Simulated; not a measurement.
# Ge: a tetragonal deformation path

Aim: for Ge, look for other minima along a tetragonal path.

Method: DFT PBE, scalar-relativistic, plane waves, PAW.

2 further runs of the same task are left out: 2 set aside as unsound or not needed. Runs told in other sessions of the task aren't counted.

**Experimental background.**

The values are for bulk germanium in the cubic diamond structure (Fd-3m); all but the Raman line are taken from reference works and serve as general guides rather than fine tests. The room-temperature lattice constant is 0.5658 nm [5] and the density at 298 K is 5.3234 g/cm³ [6]; the two agree to within 0.1%. At room temperature the linear thermal expansion coefficient is 5.8 × 10⁻⁶ /K and the specific heat is 0.31 J/(g K) [7]. The room-temperature elastic constants are C11 = 1.289, C12 = 0.483 and C44 = 0.671, in units of 10¹² dyn/cm² [3]. Coherent inelastic neutron scattering at room temperature puts the zone-centre optical phonon at 9.02 ± 0.02 THz [1]. Micro-Raman scattering with 488 nm excitation gives 301 cm⁻¹ for the same mode in a bulk reference sample [8], which agrees within the neutron uncertainty. At X the neutron frequencies are 2.38 ± 0.02 THz (TA), 7.14 ± 0.02 THz (the degenerate LA/LO mode) and 8.17 ± 0.03 THz (TO) [1]. At L they are 1.87 ± 0.02 THz (TA), 6.63 ± 0.04 THz (LA), 7.27 ± 0.02 THz (the optical mode of L1 symmetry) and 8.55 ± 0.03 THz (TO) [1].

The fundamental gap is indirect, from Γ8 to L6, and magnetotransmission at 1.5 K gives 0.744 ± 0.001 eV [4]. The 1S indirect exciton, measured at 2.1 and 5.1 K, lies at 0.74046 ± 0.00003 eV [4], lower by the exciton binding energy of roughly 4 meV, so it is not itself the band gap. The direct gap at Γ, from magnetoabsorption, is 0.898 ± 0.001 eV at 1.5 K and 0.805 ± 0.001 eV at 293 K [4], a fall of 0.093 eV on warming. Electroreflectance at 10 K gives a valence-band spin-orbit splitting of 0.297 eV [4]. A static calculation without spin-orbit coupling misses the rise of the valence-band top by a third of this splitting, about 0.1 eV, as well as the zero-point lowering of the gaps, and both omissions make its gaps larger. The pressure coefficients are 5 × 10⁻⁶ eV cm²/kgf for the indirect gap and 12 × 10⁻⁶ eV cm²/kgf for the direct gap [9], or about 0.05 and 0.12 eV/GPa. The static dielectric constant at room temperature is 16.0 [7].

Cyclotron and magnetophonon resonance over 30–100 K give electron masses at the L minimum of 0.0807 ± 0.0008 m0 (transverse) and 1.57 ± 0.03 m0 (longitudinal) [2]. At 30 K the electron mass at Γ is 0.0380 ± 0.0005 m0 from piezomagnetoreflectance, and the split-off hole mass is 0.095 ± 0.007 m0 from piezomagnetoabsorption [2]. Cyclotron resonance at 4 K, with the field along [100], [110] and [111] in turn, gives heavy-hole masses of 0.284 ± 0.001, 0.352 ± 0.004 and 0.376 ± 0.001 m0, and light-hole masses of 0.0438 ± 0.0003, 0.0430 ± 0.0003 and 0.0426 ± 0.0002 m0 [2]. These hole masses describe orbits around the field direction, not the band curvature along it.

Sources

[1] a printed reference work, on heat capacities and phonon frequencies of group IV semiconductors
[2] a printed reference work, on effective masses and transport in group IV semiconductors
[3] a printed reference work, on silicon and semiconductor properties for mechanical sensors
[4] a printed reference work, on band gaps and excitons of Group IV semiconductors
[5] a printed reference work, on introduction to compound semiconductors and their properties
[6] a printed reference work, on unit conversions and silicon and germanium properties
[7] a printed reference work, on semiconductor property tables for germanium, silicon, gallium arsenide
[8] "Defect-free high Sn-content GeSn on insulator grown by rapid melting growth" (2016, doi:10.1038/srep38386)
[9] a printed reference work, on pressure dependence of semiconductor energy gaps

The runs below aren't set against these values.

## (1) Starting point

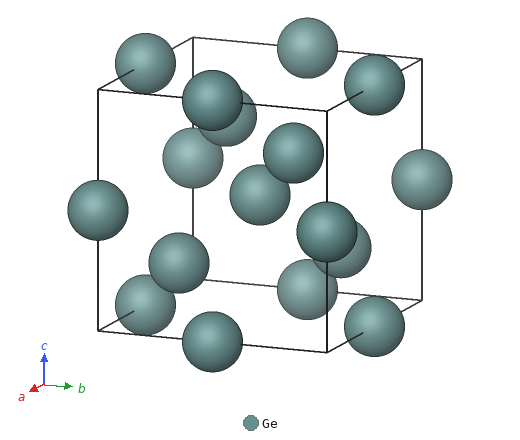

Start, viewed slightly off an axis; germanium teal. The cell drawn here is the conventional one.

Coordinates:

```cif
data_structure
_symmetry_space_group_name_H-M 'P 1'
_symmetry_Int_Tables_number 1
_cell_length_a 4.0737
_cell_length_b 4.0737
_cell_length_c 4.0737
_cell_angle_alpha 60.000
_cell_angle_beta 60.000
_cell_angle_gamma 60.000
_cell_volume 47.80
loop_
_atom_site_label
_atom_site_type_symbol
_atom_site_fract_x
_atom_site_fract_y
_atom_site_fract_z
_atom_site_occupancy
Ge1 Ge 0.50000 0.50000 0.50000 1
Ge2 Ge 0.75000 0.75000 0.75000 1
```

This cell was relaxed beforehand with the same method: volume 23.90 Å³/atom, gap on the mesh none (metal).

## (2) The undisturbed cell

input.yaml

```yaml
crystal:
  lattice:
    - [0.0, 2.8805347719, 2.8805347719]
    - [2.8805347719, 0.0, 2.8805347719]
    - [2.8805347719, 2.8805347719, 0.0]
  atoms:
    - { symbol: Ge, position: [0.5, 0.5, 0.5] }
    - { symbol: Ge, position: [0.75, 0.75, 0.75] }
basis:
  ecutwfc: 420
kpoints:
  mp_grid: { grid: [20, 20, 20] }
hamiltonian:
  xc: pbe
scf:
  occupations: { method: gaussian, width: 0.15 }
output:
  forces: true
  stress: true
  eigenvalues: true
```

Launch:

```
dft run input.yaml --threads 1 --pin off --max-ram 2560MiB --backend cpu --events-out ev --progress --plain --runs-dir out
```

Log, cut to the lines that bear on the results:

```text
Warning: RAYON_NUM_THREADS=1 ignored (pool sized by the plan → 1); use --threads N
[...]
Pseudopotentials: kind: paw
Pseudopotential: Ge, paw, valence charge 14, recommended cutoff 420 eV (normal), Ge.paw
Functional definition: PBE
[...]
Crystal: 2 atoms, lattice volume = 47.802 Å³
Basis set: ecut = 420 eV, 941 PW (Γ), exchange–correlation on 60×60×60 points (8 copies of the dense FFT grid, shifted against one another)
Bands: 18, of which v1, the nominal top of the filled ones, is band 14 counted from 1 (13 counted from 0)
Symmetry: 48 space group operations
Space group: Fd-3m (ITA 227), of the structure as read, at distance tolerance 3.6e-5 Å
k-points: 256 of 8000
[...]
SCF iter   1: F=—  HF=-8589.968919 eV  |F-HF|=—  |Δ(HF+E_count)|=         —  Δρ=1.59e-3  dr2=1.56e-3  ethr=1.77e-3  ⟨swp⟩=5.2  Hψ=21161  notcnv=0
[...]
SCF iter   7: F=-8589.968608 eV  HF=-8589.968608 eV  |F-HF|=6.41e-8  |Δ(HF+E_count)|=   8.17e-8  Δρ=1.27e-5  dr2=3.01e-8  ethr=3.57e-10  ⟨swp⟩=5.0  Hψ=20472  notcnv=0
[...]
SCF converged after 7 iterations
Free energy (F): -8589.968608 eV
[...]
E sigma→0 (E₀):  -8589.968327 eV
Entropy (-TS):   -0.000562 eV (-0.281 meV/atom)
Fermi energy:    7.900379 eV
[...]
--- Forces (eV/Å), atoms counted from 1 ---
  atom   1  Ge     0.00000000    -0.00000000     0.00000000
  atom   2  Ge     0.00000000    -0.00000000     0.00000000
[...]
--- Stress (GPa, compression-positive) ---
        0.010935       0.000000       0.000000
       -0.000000       0.010935       0.000000
        0.000000       0.000000       0.010935
  P = ⅓ Tr σ = 0.0109 GPa (0.109 kbar)
--- Band table (eV; the first three rows and the last of 256) ---
  k-point 0: bands = ["-16.8563", "-16.8563", "-16.8563", "-16.8247", "-16.8247", "-16.6407", "-16.6407", "-16.6407", "-16.6322", "-16.6322", "-4.4968", "7.4194", "7.8745", "7.8745", "7.8745", "10.3998", "10.3998", "10.3998"]
[...]
```

It took 12 s on 1 thread of Arm Neoverse V1, shared host; peak memory 0.44 GiB.

The reference gives a free energy of -8589.9686 eV, pressure 0.01 GPa, largest force 0.000 eV/Å and gap on the mesh none (metal).

## (3) The scan: a tetragonal deformation path

At fixed volume and fractional coordinates, lengths along (0.000, 0.000, 1.000) are scaled against those across it; ρ is that ratio over its starting value.

## (4) ρ = 0.707

Changes to input.yaml since step 2:

```diff
@@ -2,5 +2,5 @@
   lattice:
-    - [0.0, 2.8805347719, 2.8805347719]
-    - [2.8805347719, 0.0, 2.8805347719]
-    - [2.8805347719, 2.8805347719, 0.0]
+    - [0.0, 3.2334537313, 2.286051788]
+    - [3.2334537313, 0.0, 2.286051788]
+    - [3.2334537313, 3.2334537313, 0.0]
   atoms:
```

Launch:

```
dft run input.yaml --threads 1 --pin off --max-ram 2560MiB --backend cpu --events-out ev --progress --plain --runs-dir out
```

Log, cut to the lines that bear on the results:

```text
Warning: RAYON_NUM_THREADS=1 ignored (pool sized by the plan → 1); use --threads N
[...]
[... 3 set-up lines as earlier in the session ...]
[...]
Crystal: 2 atoms, lattice volume = 47.802 Å³
Basis set: ecut = 420 eV, 959 PW (Γ), exchange–correlation on 54×54×64 points (8 copies of the dense FFT grid, shifted against one another)
Bands: 18, of which v1, the nominal top of the filled ones, is band 14 counted from 1 (13 counted from 0)
Symmetry: 16 space group operations
Space group: I41/amd (ITA 141), of the structure as read, at distance tolerance 3.6e-5 Å
k-points: 641 of 8000
[...]
SCF iter   1: F=—  HF=-8589.543708 eV  |F-HF|=—  |Δ(HF+E_count)|=         —  Δρ=1.03e-3  dr2=3.04e-4  ethr=1.77e-3  ⟨swp⟩=5.2  Hψ=52768  notcnv=0
[...]
SCF iter   6: F=-8589.543419 eV  HF=-8589.543419 eV  |F-HF|=7.35e-10  |Δ(HF+E_count)|=   3.16e-7  Δρ=1.57e-5  dr2=7.34e-8  ethr=3.57e-10  ⟨swp⟩=5.0  Hψ=45159  notcnv=0
[...]
SCF converged after 6 iterations
Free energy (F): -8589.543419 eV
[...]
E sigma→0 (E₀):  -8589.540436 eV
Entropy (-TS):   -0.005966 eV (-2.983 meV/atom)
Fermi energy:    7.653942 eV
[...]
--- Forces (eV/Å), atoms counted from 1 ---
  atom   1  Ge     0.00000000     0.00000000     0.00000000
  atom   2  Ge     0.00000000     0.00000000     0.00000000
[...]
--- Stress (GPa, compression-positive) ---
       -4.241251       0.000000       0.000000
        0.000000      -4.241251       0.000000
        0.000000       0.000000       3.494395
  P = ⅓ Tr σ = -1.6627 GPa (-16.627 kbar)
--- Band table (eV; the first three rows and the last of 641) ---
  k-point 0: bands = ["-16.9295", "-16.8687", "-16.8644", "-16.8644", "-16.8471", "-16.7698", "-16.7591", "-16.7591", "-16.6740", "-16.6413", "-4.3089", "6.6969", "7.2863", "7.2863", "9.2208", "9.9427", "11.6050", "11.6050"]
[...]
```

It took 28 s on 1 thread of Arm Neoverse V1, shared host; peak memory 0.66 GiB.

## (5) At ρ = 1.414

Changes to input.yaml since step 4:

```diff
@@ -2,5 +2,5 @@
   lattice:
-    - [0.0, 3.2334537313, 2.286051788]
-    - [3.2334537313, 0.0, 2.286051788]
-    - [3.2334537313, 3.2334537313, 0.0]
+    - [0.0, 2.5663939273, 3.6288810131]
+    - [2.5663939273, 0.0, 3.6288810131]
+    - [2.5663939273, 2.5663939273, 0.0]
   atoms:
```

Launch:

```
dft run input.yaml --threads 1 --pin off --max-ram 2560MiB --backend cpu --events-out ev --progress --plain --runs-dir out
```

Log, cut to the lines that bear on the results:

```text
[...]
SCF converged after 6 iterations
Free energy (F): -8589.212330 eV
[...]
E sigma→0 (E₀):  -8589.205064 eV
Entropy (-TS):   -0.014533 eV (-7.267 meV/atom)
Fermi energy:    7.995103 eV
[...]
--- Forces (eV/Å), atoms counted from 1 ---
  atom   1  Ge     0.00000000     0.00000000     0.00000000
  atom   2  Ge    -0.00000000     0.00000000     0.00000000
[...]
--- Stress (GPa, compression-positive) ---
        5.141502       0.000000       0.000000
        0.000000       5.141502       0.000000
        0.000000       0.000000      -8.342429
  P = ⅓ Tr σ = 0.6469 GPa (6.469 kbar)
--- Band table (eV; the first three rows and the last of 641) ---
  k-point 0: bands = ["-16.8729", "-16.8729", "-16.8458", "-16.8349", "-16.8312", "-16.7680", "-16.7304", "-16.6940", "-16.6808", "-16.6808", "-4.3220", "5.7099", "5.9314", "9.1609", "9.1609", "10.4817", "10.4817", "11.9557"]
[...]
```

Wall time 29 s (1 thread of Arm Neoverse V1, shared host); peak memory 0.66 GiB.

## (6) Point ρ = 0.850

Changes to input.yaml since step 5:

```diff
@@ -2,5 +2,5 @@
   lattice:
-    - [0.0, 2.5663939273, 3.6288810131]
-    - [2.5663939273, 0.0, 3.6288810131]
-    - [2.5663939273, 2.5663939273, 0.0]
+    - [0.0, 3.040886054, 2.5847531459]
+    - [3.040886054, 0.0, 2.5847531459]
+    - [3.040886054, 3.040886054, 0.0]
   atoms:
@@ -20 +20,5 @@
   eigenvalues: true
+  write_density: true
+  write_potential: true
+  elf: true
+  volumetric_format: npy
```

Launch:

```
dft run input.yaml --threads 1 --pin off --max-ram 2560MiB --backend cpu --events-out ev --progress --plain --runs-dir out
```

Log, cut to the lines that bear on the results:

```text
[...]
SCF converged after 7 iterations
Free energy (F): -8589.830047 eV
[...]
E sigma→0 (E₀):  -8589.828665 eV
Entropy (-TS):   -0.002763 eV (-1.382 meV/atom)
Fermi energy:    7.854128 eV
[...]
--- Forces (eV/Å), atoms counted from 1 ---
  atom   1  Ge     0.00000000    -0.00000000     0.00000000
  atom   2  Ge     0.00000000    -0.00000000     0.00000000
[...]
--- Stress (GPa, compression-positive) ---
       -2.622989       0.000000       0.000000
        0.000000      -2.622989       0.000000
        0.000000       0.000000       4.591933
  P = ⅓ Tr σ = -0.2180 GPa (-2.180 kbar)
--- Band table (eV; the first three rows and the last of 641) ---
  k-point 0: bands = ["-16.8824", "-16.8486", "-16.8486", "-16.8341", "-16.8236", "-16.6781", "-16.6781", "-16.6755", "-16.6275", "-16.6152", "-4.4528", "7.2316", "7.5453", "7.5453", "8.5693", "10.0078", "10.8042", "10.8042"]
[...]
```

It took 41 s on 1 thread of Arm Neoverse V1, shared host; peak memory 0.65 GiB.

The maps below are laid out on this run's own conventional cell (a, b, c = 4.300, 4.300, 5.170 Å).

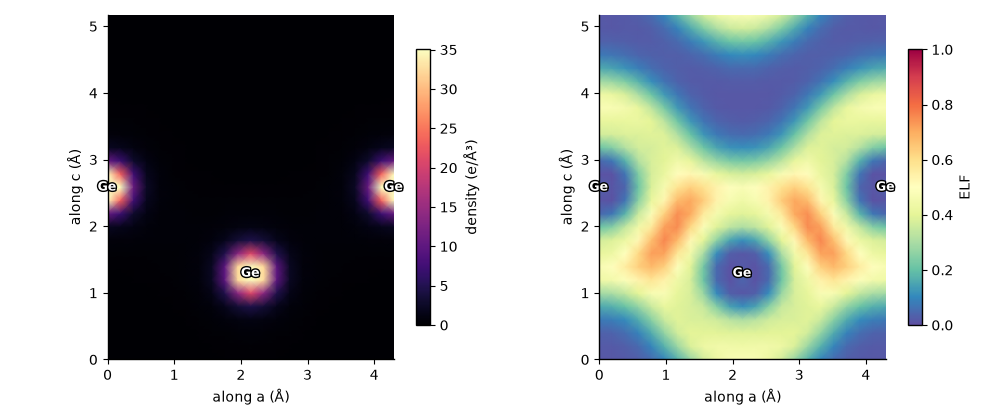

Density (left) and ELF (right) in a lattice plane of the grid's cell (edges 4.30 and 5.17 Å, at 0.000 of the third edge), which holds Ge. Only atoms in the plane are labelled; the density scale stops at 35.03 e/Å³. Both are smooth fields of the valence electrons: close to the nuclei they are not physical.

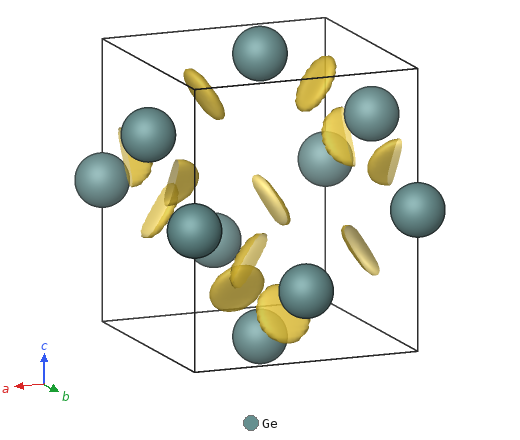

Surface of ELF = 0.70, drawn in one cell.

The highest ELF values outside the cores: 0.76 on the Ge–Ge line, 1.3 Å from Ge.

## (7) At ρ = 1.200

input.yaml

```yaml
crystal:
  lattice:
    - [0.0, 2.7106870028, 3.2528244034]
    - [2.7106870028, 0.0, 3.2528244034]
    - [2.7106870028, 2.7106870028, 0.0]
  atoms:
    - { symbol: Ge, position: [0.5, 0.5, 0.5] }
    - { symbol: Ge, position: [0.75, 0.75, 0.75] }
basis:
  ecutwfc: 420
kpoints:
  mp_grid: { grid: [20, 20, 20] }
hamiltonian:
  xc: pbe
scf:
  occupations: { method: gaussian, width: 0.15 }
output:
  forces: true
  stress: true
  eigenvalues: true
```

Launch:

```
dft run input.yaml --threads 1 --pin off --max-ram 2560MiB --backend cpu --events-out ev --progress --plain --runs-dir out
```

Log, cut to the lines that bear on the results:

```text
[...]
SCF converged after 6 iterations
Free energy (F): -8589.719761 eV
[...]
E sigma→0 (E₀):  -8589.718126 eV
Entropy (-TS):   -0.003269 eV (-1.635 meV/atom)
Fermi energy:    7.972970 eV
[...]
--- Forces (eV/Å), atoms counted from 1 ---
  atom   1  Ge    -0.00000000    -0.00000000     0.00000000
  atom   2  Ge     0.00000000    -0.00000000    -0.00000000
[...]
--- Stress (GPa, compression-positive) ---
        4.899412       0.000000      -0.000000
        0.000000       4.899412      -0.000000
       -0.000000      -0.000000      -8.736777
  P = ⅓ Tr σ = 0.3540 GPa (3.540 kbar)
--- Band table (eV; the first three rows and the last of 641) ---
  k-point 0: bands = ["-16.8515", "-16.8515", "-16.8247", "-16.8136", "-16.8092", "-16.6848", "-16.6572", "-16.6253", "-16.6253", "-16.6234", "-4.4363", "6.8225", "7.0582", "8.4499", "8.4499", "10.2885", "10.2885", "11.1293"]
[...]
```

Wall time 29 s (1 thread of Arm Neoverse V1, shared host); peak memory 0.66 GiB.

## (8) ρ = 0.780

Changes to input.yaml since step 7:

```diff
@@ -2,5 +2,5 @@
   lattice:
-    - [0.0, 2.7106870028, 3.2528244034]
-    - [2.7106870028, 0.0, 3.2528244034]
-    - [2.7106870028, 2.7106870028, 0.0]
+    - [0.0, 3.1292595613, 2.4408224579]
+    - [3.1292595613, 0.0, 2.4408224579]
+    - [3.1292595613, 3.1292595613, 0.0]
   atoms:
```

Launch:

```
dft run input.yaml --threads 1 --pin off --max-ram 2560MiB --backend cpu --events-out ev --progress --plain --runs-dir out
```

Log, cut to the lines that bear on the results:

```text
Warning: RAYON_NUM_THREADS=1 ignored (pool sized by the plan → 1); use --threads N
[...]
[... 3 set-up lines as earlier in the session ...]
[...]
Crystal: 2 atoms, lattice volume = 47.802 Å³
Basis set: ecut = 420 eV, 953 PW (Γ), exchange–correlation on 54×54×60 points (8 copies of the dense FFT grid, shifted against one another)
Bands: 18, of which v1, the nominal top of the filled ones, is band 14 counted from 1 (13 counted from 0)
[... 2 set-up lines as earlier in the session ...]
k-points: 641 of 8000
[...]
SCF iter   1: F=—  HF=-8589.698465 eV  |F-HF|=—  |Δ(HF+E_count)|=         —  Δρ=1.25e-3  dr2=4.98e-4  ethr=1.77e-3  ⟨swp⟩=5.3  Hψ=53017  notcnv=0
[...]
SCF iter   6: F=-8589.698135 eV  HF=-8589.698135 eV  |F-HF|=5.11e-10  |Δ(HF+E_count)|=   2.03e-7  Δρ=6.50e-6  dr2=1.05e-8  ethr=3.57e-10  ⟨swp⟩=4.9  Hψ=43537  notcnv=0
[...]
SCF converged after 6 iterations
Free energy (F): -8589.698135 eV
[...]
E sigma→0 (E₀):  -8589.695861 eV
Entropy (-TS):   -0.004547 eV (-2.273 meV/atom)
Fermi energy:    7.736077 eV
[...]
--- Forces (eV/Å), atoms counted from 1 ---
  atom   1  Ge     0.00000000    -0.00000000     0.00000000
  atom   2  Ge     0.00000000    -0.00000000     0.00000000
[...]
--- Stress (GPa, compression-positive) ---
       -3.398782       0.000000       0.000000
        0.000000      -3.398782       0.000000
        0.000000       0.000000       4.585969
  P = ⅓ Tr σ = -0.7372 GPa (-7.372 kbar)
--- Band table (eV; the first three rows and the last of 641) ---
  k-point 0: bands = ["-16.9075", "-16.8570", "-16.8570", "-16.8521", "-16.8355", "-16.7200", "-16.7169", "-16.7169", "-16.6477", "-16.6249", "-4.3995", "7.0141", "7.4131", "7.4131", "8.8720", "9.9199", "11.1307", "11.1307"]
[...]
```

Wall time 28 s (1 thread of Arm Neoverse V1, shared host); peak memory 0.66 GiB.

## (9) ρ = 1.300

Changes to input.yaml since step 8:

```diff
@@ -2,5 +2,5 @@
   lattice:
-    - [0.0, 3.1292595613, 2.4408224579]
-    - [3.1292595613, 0.0, 2.4408224579]
-    - [3.1292595613, 3.1292595613, 0.0]
+    - [0.0, 2.6393197322, 3.4311156519]
+    - [2.6393197322, 0.0, 3.4311156519]
+    - [2.6393197322, 2.6393197322, 0.0]
   atoms:
```

Launch:

```
dft run input.yaml --threads 1 --pin off --max-ram 2560MiB --backend cpu --events-out ev --progress --plain --runs-dir out
```

Log, cut to the lines that bear on the results:

```text
Warning: RAYON_NUM_THREADS=1 ignored (pool sized by the plan → 1); use --threads N
[...]
[... 3 set-up lines as earlier in the session ...]
[...]
Crystal: 2 atoms, lattice volume = 47.802 Å³
Basis set: ecut = 420 eV, 919 PW (Γ), exchange–correlation on 60×60×50 points (8 copies of the dense FFT grid, shifted against one another)
Bands: 18, of which v1, the nominal top of the filled ones, is band 14 counted from 1 (13 counted from 0)
[... 2 set-up lines as earlier in the session ...]
k-points: 641 of 8000
[...]
SCF iter   1: F=—  HF=-8589.470899 eV  |F-HF|=—  |Δ(HF+E_count)|=         —  Δρ=1.44e-3  dr2=9.07e-4  ethr=1.77e-3  ⟨swp⟩=5.3  Hψ=52757  notcnv=0
[...]
SCF iter   7: F=-8589.470670 eV  HF=-8589.470670 eV  |F-HF|=4.97e-9  |Δ(HF+E_count)|=   5.06e-9  Δρ=5.28e-6  dr2=7.85e-9  ethr=3.57e-10  ⟨swp⟩=4.6  Hψ=39514  notcnv=0
[...]
SCF converged after 7 iterations
Free energy (F): -8589.470670 eV
[...]
E sigma→0 (E₀):  -8589.466062 eV
Entropy (-TS):   -0.009218 eV (-4.609 meV/atom)
Fermi energy:    8.030122 eV
[...]
--- Forces (eV/Å), atoms counted from 1 ---
  atom   1  Ge     0.00000000     0.00000000     0.00000000
  atom   2  Ge     0.00000000     0.00000000     0.00000000
[...]
--- Stress (GPa, compression-positive) ---
        6.238488       0.000000       0.000000
        0.000000       6.238488       0.000000
        0.000000       0.000000     -10.486440
  P = ⅓ Tr σ = 0.6635 GPa (6.635 kbar)
--- Band table (eV; the first three rows and the last of 641) ---
  k-point 0: bands = ["-16.8523", "-16.8523", "-16.8224", "-16.8124", "-16.8106", "-16.7147", "-16.6813", "-16.6431", "-16.6382", "-16.6382", "-4.3835", "6.2879", "6.6060", "8.7754", "8.7754", "10.3494", "10.3494", "11.5189"]
[...]
```

Wall time 31 s (1 thread of Arm Neoverse V1, shared host); peak memory 0.66 GiB.

## (10) At ρ = 0.920

Changes to input.yaml since step 9:

```diff
@@ -2,5 +2,5 @@
   lattice:
-    - [0.0, 2.6393197322, 3.4311156519]
-    - [2.6393197322, 0.0, 3.4311156519]
-    - [2.6393197322, 2.6393197322, 0.0]
+    - [0.0, 2.9617189651, 2.7247814479]
+    - [2.9617189651, 0.0, 2.7247814479]
+    - [2.9617189651, 2.9617189651, 0.0]
   atoms:
```

Launch:

```
dft run input.yaml --threads 1 --pin off --max-ram 2560MiB --backend cpu --events-out ev --progress --plain --runs-dir out
```

Log, cut to the lines that bear on the results:

```text
Warning: RAYON_NUM_THREADS=1 ignored (pool sized by the plan → 1); use --threads N
[...]
[... 3 set-up lines as earlier in the session ...]
[...]
Crystal: 2 atoms, lattice volume = 47.802 Å³
Basis set: ecut = 420 eV, 925 PW (Γ), exchange–correlation on 54×54×60 points (8 copies of the dense FFT grid, shifted against one another)
Bands: 18, of which v1, the nominal top of the filled ones, is band 14 counted from 1 (13 counted from 0)
[... 2 set-up lines as earlier in the session ...]
k-points: 641 of 8000
[...]
SCF iter   1: F=—  HF=-8589.927169 eV  |F-HF|=—  |Δ(HF+E_count)|=         —  Δρ=1.40e-3  dr2=9.98e-4  ethr=1.77e-3  ⟨swp⟩=5.2  Hψ=53027  notcnv=0
[...]
SCF iter   7: F=-8589.926837 eV  HF=-8589.926837 eV  |F-HF|=1.10e-7  |Δ(HF+E_count)|=   3.26e-8  Δρ=1.54e-5  dr2=4.83e-8  ethr=3.57e-10  ⟨swp⟩=5.0  Hψ=51043  notcnv=0
[...]
SCF converged after 7 iterations
Free energy (F): -8589.926837 eV
[...]
E sigma→0 (E₀):  -8589.926371 eV
Entropy (-TS):   -0.000932 eV (-0.466 meV/atom)
Fermi energy:    7.932270 eV
[...]
--- Forces (eV/Å), atoms counted from 1 ---
  atom   1  Ge     0.00000000     0.00000000     0.00000000
  atom   2  Ge     0.00000000     0.00000000     0.00000000
[...]
--- Stress (GPa, compression-positive) ---
       -1.582364       0.000000       0.000000
        0.000000      -1.582364       0.000000
        0.000000       0.000000       3.154005
  P = ⅓ Tr σ = -0.0036 GPa (-0.036 kbar)
--- Band table (eV; the first three rows and the last of 641) ---
  k-point 0: bands = ["-16.8658", "-16.8486", "-16.8486", "-16.8253", "-16.8204", "-16.6532", "-16.6532", "-16.6466", "-16.6226", "-16.6205", "-4.4837", "7.3666", "7.6897", "7.6897", "8.2586", "10.1652", "10.5727", "10.5727"]
[...]
```

Run time: 34 s. Hardware: 1 thread of Arm Neoverse V1, shared host; peak memory 0.66 GiB.

[end of part 1 of 2]
